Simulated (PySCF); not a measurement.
# H2Se (hydrogen selenide): M06-2X/def2-TZVPPD

What is the vertical electron affinity of H2Se (hydrogen selenide) at M06-2X/def2-TZVPPD? Input form: a Python script.

The calculation is run with PySCF 2.14.0.

4 further runs of the same task are left out: 4 set aside as unsound or not needed. Runs told in other sessions of the task aren't counted.

**Experimental background.**

All values here are for gaseous H₂Se and are taken from reference works.

Infrared spectroscopy gives the three fundamentals of the ground state, X ¹A₁: the symmetric stretch ν₁ at 2344.5 cm⁻¹, the bend ν₂ at 1034.2 cm⁻¹ and the antisymmetric stretch ν₃ at 2357.8 cm⁻¹ [1]. The two stretches are thus only 13.3 cm⁻¹ apart. These are observed transitions, not harmonic wavenumbers. Anharmonicity places the stretches roughly 90 cm⁻¹, and the bend roughly 20 cm⁻¹, below the harmonic values that a static calculation yields.

Infrared and microwave spectroscopy together give the ground-state rotational constants A₀ = 8.1703 cm⁻¹, B₀ = 7.7272 cm⁻¹ and C₀ = 3.9013 cm⁻¹ [1]. They are averaged over the zero-point vibration, which makes C₀ slightly smaller than the constant of the equilibrium geometry. The same techniques give a ground-state H–Se–H angle of 91° [1].

Other compiled structural data agree closely with this angle, at 91.0° [3] and 90.6° [5]. The Se–H bond length is listed as 1.46 Å [3] and as 1.47 Å [4]; the longer figure is an old one, and the usual length is 1.46 Å. The compiled angles and lengths describe the geometry well enough for a general check, but they are not a fine test of a calculated structure.

Ultraviolet absorption shows a diffuse A–X band with its maximum at 1970 Å [1], or about 6.3 eV. This is the position of greatest absorption, not the origin of the electronic transition. Rydberg series in the ultraviolet converge to a first ionisation potential of 9.881 eV [1]. Another compiled value for the first ionisation energy is 9.892 ± 0.005 eV [2], higher by 0.011 eV, or about twice the quoted uncertainty.

For the electric dipole moment, a compiled value of 0.4 D [3] is old and coarse. It is well below the usual value of about 0.63 D and is a poor reference for a calculated moment.

Sources

[1] a printed reference work, on molecular constants of electronic states of triatomic hydrides
[2] a printed reference work, on ionisation energies of gas-phase atoms and small molecules
[3] a printed reference work, on dipole moments and bond data of small molecules
[4] a printed reference work, on XH stretching frequencies of simple hydrides
[5] a printed reference work, on bond lengths and angles of gas-phase molecules

The runs below aren't set against these values.

## Step 1: The molecule

H2Se has 3 atoms, charge 0, and is taken as a singlet. As SMILES, `[SeH2]`. The shape comes from GFN2-xTB, which is rough for such elements, and wasn't checked as a minimum.

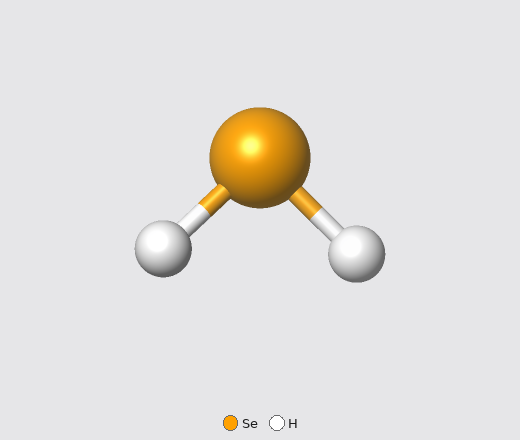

The structure, seen from a chosen angle (selenium orange, hydrogen white).

## Step 2: A single-point energy at M06-2X/def2-TZVPPD

Contents of input.xyz:

```xyz
3

Se     0.549910    -0.269430     0.274820
H      0.044450     1.070610     0.141020
H     -0.594360    -0.801190    -0.415830
```

Contents of job.py:

```python
from pyscf import gto, dft

mol = gto.M(
    atom='input.xyz',
    max_memory=1860,
    basis='def2-tzvppd',
    spin=0,
    verbose=4,
)

mf = dft.RKS(mol, xc='m06-2x')
mf.conv_tol = 1e-10
mf.grids.level = 5
mf.kernel()
if not mf.converged:
    mf = mf.newton().run(mf.mo_coeff, mf.mo_occ)

e_final = mf.e_tot
print('E = %.10f Eh' % e_final)
```

On the command line:

```sh
$ OMP_NUM_THREADS=1 python job.py
```

Standard output:

```text
PySCF version 2.14.0

[INPUT] num. atoms = 3
[INPUT] num. electrons = 36
[INPUT] charge = 0
[INPUT] spin (= nelec alpha-beta = 2S) = 0
[INPUT] symmetry False subgroup None
[INPUT] Mole.unit = angstrom
[INPUT] Symbol           X                Y                Z      unit          X                Y                Z       unit  Magmom
[INPUT]  1 Se     0.549910000000  -0.269430000000   0.274820000000 AA    1.039179293160  -0.509148909742   0.519334533553 Bohr   0.0
[INPUT]  2 H      0.044450000000   1.070610000000   0.141020000000 AA    0.083998326237   2.023159686221   0.266489178086 Bohr   0.0
[INPUT]  3 H     -0.594360000000  -0.801190000000  -0.415830000000 AA   -1.123177619396  -1.514029673740  -0.785804814378 Bohr   0.0

nuclear repulsion = 25.2735687784135
number of shells = 33
number of NR pGTOs = 150
number of NR cGTOs = 91
basis = def2-tzvppd
ecp = {}

******** <class 'pyscf.dft.rks.RKS'> ********
method = RKS
initial guess = minao
damping factor = 0
level_shift factor = 0
DIIS = <class 'pyscf.scf.diis.CDIIS'>
diis_start_cycle = 1
diis_space = 8
diis_damp = 0
SCF conv_tol = 1e-10
SCF conv_tol_grad = None
SCF max_cycles = 50
direct_scf = True
direct_scf_tol = 1e-13
XC library pyscf.dft.libxc version 7.0.0
    S. Lehtola, C. Steigemann, M. J.T. Oliveira, and M. A.L. Marques.,  SoftwareX 7, 1–5 (2018)
XC functionals = m06-2x
    Y. Zhao and D. G. Truhlar.,  Theor. Chem. Acc. 120, 215 (2008)
    Y. Zhao and D. G. Truhlar.,  Theor. Chem. Acc. 120, 215 (2008)
radial grids:
    Treutler-Ahlrichs [JCP 102, 346 (1995); DOI:10.1063/1.469408] (M4) radial grids

becke partition: Becke, JCP 88, 2547 (1988); DOI:10.1063/1.454033
pruning grids: <function nwchem_prune>
grids dens level: 5
symmetrized grids: False
atomic radii adjust function: <function treutler_atomic_radii_adjust>
small_rho_cutoff = 0
Set gradient conv threshold to 1e-05
Initial guess from minao.
tot grids = 91816
init E= -2401.80592152099
  HOMO = -0.289392234033231  LUMO = -0.00484517047805078  gap/eV = 7.74292
cycle= 1 E= -2402.75623413218  delta_E= -0.95  |g|= 0.198  |ddm|= 1.28
  HOMO = -0.296434092842097  LUMO = 0.00727865047944931  gap/eV = 8.26444
cycle= 2 E= -2402.76408374891  delta_E= -0.00785  |g|= 0.103  |ddm|= 0.271
  HOMO = -0.304760133113635  LUMO = 0.0124336947444448  gap/eV = 8.63128
cycle= 3 E= -2402.76639874478  delta_E= -0.00231  |g|= 0.0114  |ddm|= 0.0844
  HOMO = -0.304488793068775  LUMO = 0.012319344890515  gap/eV = 8.62079
cycle= 4 E= -2402.76643617001  delta_E= -3.74e-05  |g|= 0.00564  |ddm|= 0.0138
  HOMO = -0.304799937323359  LUMO = 0.0124766610993445  gap/eV = 8.63354
cycle= 5 E= -2402.76644271765  delta_E= -6.55e-06  |g|= 0.00118  |ddm|= 0.00441
  HOMO = -0.304553140526705  LUMO = 0.0124697269675798  gap/eV = 8.62663
cycle= 6 E= -2402.7664430501  delta_E= -3.32e-07  |g|= 0.000255  |ddm|= 0.00124
  HOMO = -0.304618786171371  LUMO = 0.0124542318843099  gap/eV = 8.62800
cycle= 7 E= -2402.76644306536  delta_E= -1.53e-08  |g|= 3.25e-05  |ddm|= 0.000299
  HOMO = -0.304611170281239  LUMO = 0.0124552569282335  gap/eV = 8.62782
cycle= 8 E= -2402.76644306585  delta_E= -4.92e-10  |g|= 2.54e-06  |ddm|= 5.51e-05
  HOMO = -0.304611637823596  LUMO = 0.0124551139691924  gap/eV = 8.62783
cycle= 9 E= -2402.76644306584  delta_E= 8.64e-12  |g|= 2e-07  |ddm|= 5.78e-06
  HOMO = -0.304611627224065  LUMO = 0.0124551034315408  gap/eV = 8.62783
Extra cycle  E= -2402.76644306582  delta_E= 1.96e-11  |g|= 6.5e-08  |ddm|= 3.85e-07
converged SCF energy = -2402.76644306582
E = -2402.7664430658 Eh
```

It took 13 s on 1 thread of Arm Neoverse V1, shared host; peak memory 0.48 GiB.

## Step 3: The doublet anion at the same level

Contents of job.py:

```python
from pyscf import gto, dft

system = gto.M(
    atom='''
Se     1.039179    -0.509149     0.519335
H      0.083998     2.023160     0.266489
H     -1.123178    -1.514030    -0.785805
''',
    max_memory=1860,
    basis='def2-tzvppd',
    verbose=4,
    charge=-1,
    spin=1,
    unit='bohr',
)

mf = dft.UKS(system)
mf.xc = 'm06-2x'
mf.conv_tol = 1e-10
mf.grids.level = 5
mf.kernel()
if not mf.converged:
    mf = mf.newton().run(mf.mo_coeff, mf.mo_occ)

energy = mf.e_tot
print('E = %.10f Eh' % energy)
```

On the command line:

```sh
$ OMP_NUM_THREADS=1 python job.py
```

Standard output:

```text
PySCF version 2.14.0

[INPUT] num. atoms = 3
[INPUT] num. electrons = 37
[INPUT] charge = -1
[INPUT] spin (= nelec alpha-beta = 2S) = 1
[INPUT] symmetry False subgroup None
[INPUT] Mole.unit = bohr
[INPUT] Symbol           X                Y                Z      unit          X                Y                Z       unit  Magmom
[INPUT]  1 Se     0.549909844867  -0.269430047763   0.274820246833 AA    1.039179000000  -0.509149000000   0.519335000000 Bohr   0.0
[INPUT]  2 H      0.044449827363   1.070610166045   0.141019905761 AA    0.083998000000   2.023160000000   0.266489000000 Bohr   0.0
[INPUT]  3 H     -0.594360201407  -0.801190172649  -0.415830098227 AA   -1.123178000000  -1.514030000000  -0.785805000000 Bohr   0.0

nuclear repulsion = 25.2735645149513
number of shells = 33
number of NR pGTOs = 150
number of NR cGTOs = 91
basis = def2-tzvppd
ecp = {}

******** <class 'pyscf.dft.uks.UKS'> ********
method = UKS
initial guess = minao
damping factor = 0
level_shift factor = 0
DIIS = <class 'pyscf.scf.diis.CDIIS'>
diis_start_cycle = 1
diis_space = 8
diis_damp = 0
SCF conv_tol = 1e-10
SCF conv_tol_grad = None
SCF max_cycles = 50
direct_scf = True
direct_scf_tol = 1e-13
number electrons alpha = 19  beta = 18
XC library pyscf.dft.libxc version 7.0.0
    S. Lehtola, C. Steigemann, M. J.T. Oliveira, and M. A.L. Marques.,  SoftwareX 7, 1–5 (2018)
XC functionals = m06-2x
    Y. Zhao and D. G. Truhlar.,  Theor. Chem. Acc. 120, 215 (2008)
    Y. Zhao and D. G. Truhlar.,  Theor. Chem. Acc. 120, 215 (2008)
radial grids:
    Treutler-Ahlrichs [JCP 102, 346 (1995); DOI:10.1063/1.469408] (M4) radial grids

becke partition: Becke, JCP 88, 2547 (1988); DOI:10.1063/1.454033
pruning grids: <function nwchem_prune>
grids dens level: 5
symmetrized grids: False
atomic radii adjust function: <function treutler_atomic_radii_adjust>
small_rho_cutoff = 0
Set gradient conv threshold to 1e-05
tot grids = 91816
init E= -2401.80592124682
[... the frontier-level lines of each cycle are left out ...]


cycle= 1 E= -2402.66228311823  delta_E= -0.856  |g|= 0.169  |ddm|=  1.3
cycle= 2 E= -2402.6860908971  delta_E= -0.0238  |g|= 0.139  |ddm|= 3.31
cycle= 3 E= -2402.70088671154  delta_E= -0.0148  |g|= 0.04  |ddm|= 0.541
cycle= 4 E= -2402.70353406007  delta_E= -0.00265  |g|= 0.0218  |ddm|= 0.52
cycle= 5 E= -2402.70609967787  delta_E= -0.00257  |g|= 0.0166  |ddm|= 0.398
cycle= 6 E= -2402.70931776651  delta_E= -0.00322  |g|= 0.012  |ddm|= 0.913
cycle= 7 E= -2402.71044496805  delta_E= -0.00113  |g|= 0.0106  |ddm|= 0.26
cycle= 8 E= -2402.71203241632  delta_E= -0.00159  |g|= 0.00758  |ddm|= 0.394
cycle= 9 E= -2402.71281899122  delta_E= -0.000787  |g|= 0.00618  |ddm|= 0.458
cycle= 10 E= -2402.71255896305  delta_E= 0.00026  |g|= 0.00527  |ddm|= 0.179
cycle= 11 E= -2402.71310338494  delta_E= -0.000544  |g|= 0.0039  |ddm|= 0.536
cycle= 12 E= -2402.71306653028  delta_E= 3.69e-05  |g|= 0.00684  |ddm|= 0.283
cycle= 13 E= -2402.71310540977  delta_E= -3.89e-05  |g|= 0.00533  |ddm|= 0.0508
cycle= 14 E= -2402.71315181209  delta_E= -4.64e-05  |g|= 0.00244  |ddm|= 0.182
cycle= 15 E= -2402.7131628913  delta_E= -1.11e-05  |g|= 0.000342  |ddm|= 0.142
cycle= 16 E= -2402.71316372479  delta_E= -8.33e-07  |g|= 0.000115  |ddm|= 0.0634
cycle= 17 E= -2402.71316375707  delta_E= -3.23e-08  |g|= 2.77e-05  |ddm|= 0.00281
cycle= 18 E= -2402.71316376823  delta_E= -1.12e-08  |g|= 2.52e-05  |ddm|= 0.00213
cycle= 19 E= -2402.71316377669  delta_E= -8.46e-09  |g|= 2.58e-05  |ddm|= 0.00143
cycle= 20 E= -2402.71316376681  delta_E= 9.88e-09  |g|= 2.33e-05  |ddm|= 0.00169
cycle= 21 E= -2402.7131637343  delta_E= 3.25e-08  |g|= 1.6e-05  |ddm|= 0.00758
cycle= 22 E= -2402.71316372359  delta_E= 1.07e-08  |g|= 4.35e-06  |ddm|= 0.0065
cycle= 23 E= -2402.71316372341  delta_E= 1.82e-10  |g|= 2.32e-06  |ddm|= 0.000934
cycle= 24 E= -2402.7131637234  delta_E= 1.23e-11  |g|= 1.33e-06  |ddm|= 0.000628
Extra cycle  E= -2402.71316372343  delta_E= -3.5e-11  |g|= 1.03e-06  |ddm|= 4.51e-05
converged SCF energy = -2402.71316372343  <S^2> = 0.7503366  2S+1 = 2.0003366
E = -2402.7131637234 Eh
```

Wall time 55 s (1 thread of Arm Neoverse V1, shared host); peak memory 0.48 GiB.

## Step 4: What came out

Level: M06-2X/def2-TZVPPD.

| quantity | value |
| --- | --- |
| singlet H2Se: total energy | -2402.76644 Eh |
| singlet H2Se: dipole moment | 0.75 D |
| singlet H2Se: HOMO energy | -8.29 eV |
| singlet H2Se: LUMO energy | 0.34 eV |
| singlet H2Se: HOMO–LUMO gap | 8.63 eV |
| doublet anion: total energy | -2402.71316 Eh |
| doublet anion: HOMO energy (highest over α and β) | 2.09 eV |
| doublet anion: LUMO energy (lowest over α and β) | 3.49 eV |
| doublet anion: ⟨S²⟩ | 0.750 |
| vertical electron affinity (to the doublet anion) | -1.450 eV |

The anion lies 1.45 eV (33 kcal/mol) above the neutral: the electron isn't bound at this level, and such a value depends on the basis. Mulliken charges (doublet anion) run from -1.13 on Se1 to +0.07 on H2; in a basis this large or diffuse they mean little. The HOMO (doublet anion) lies at positive energy, 2.09 eV, from the functional's self-interaction, a short basis or an electron that isn't bound; only total energies against the neutral tell.
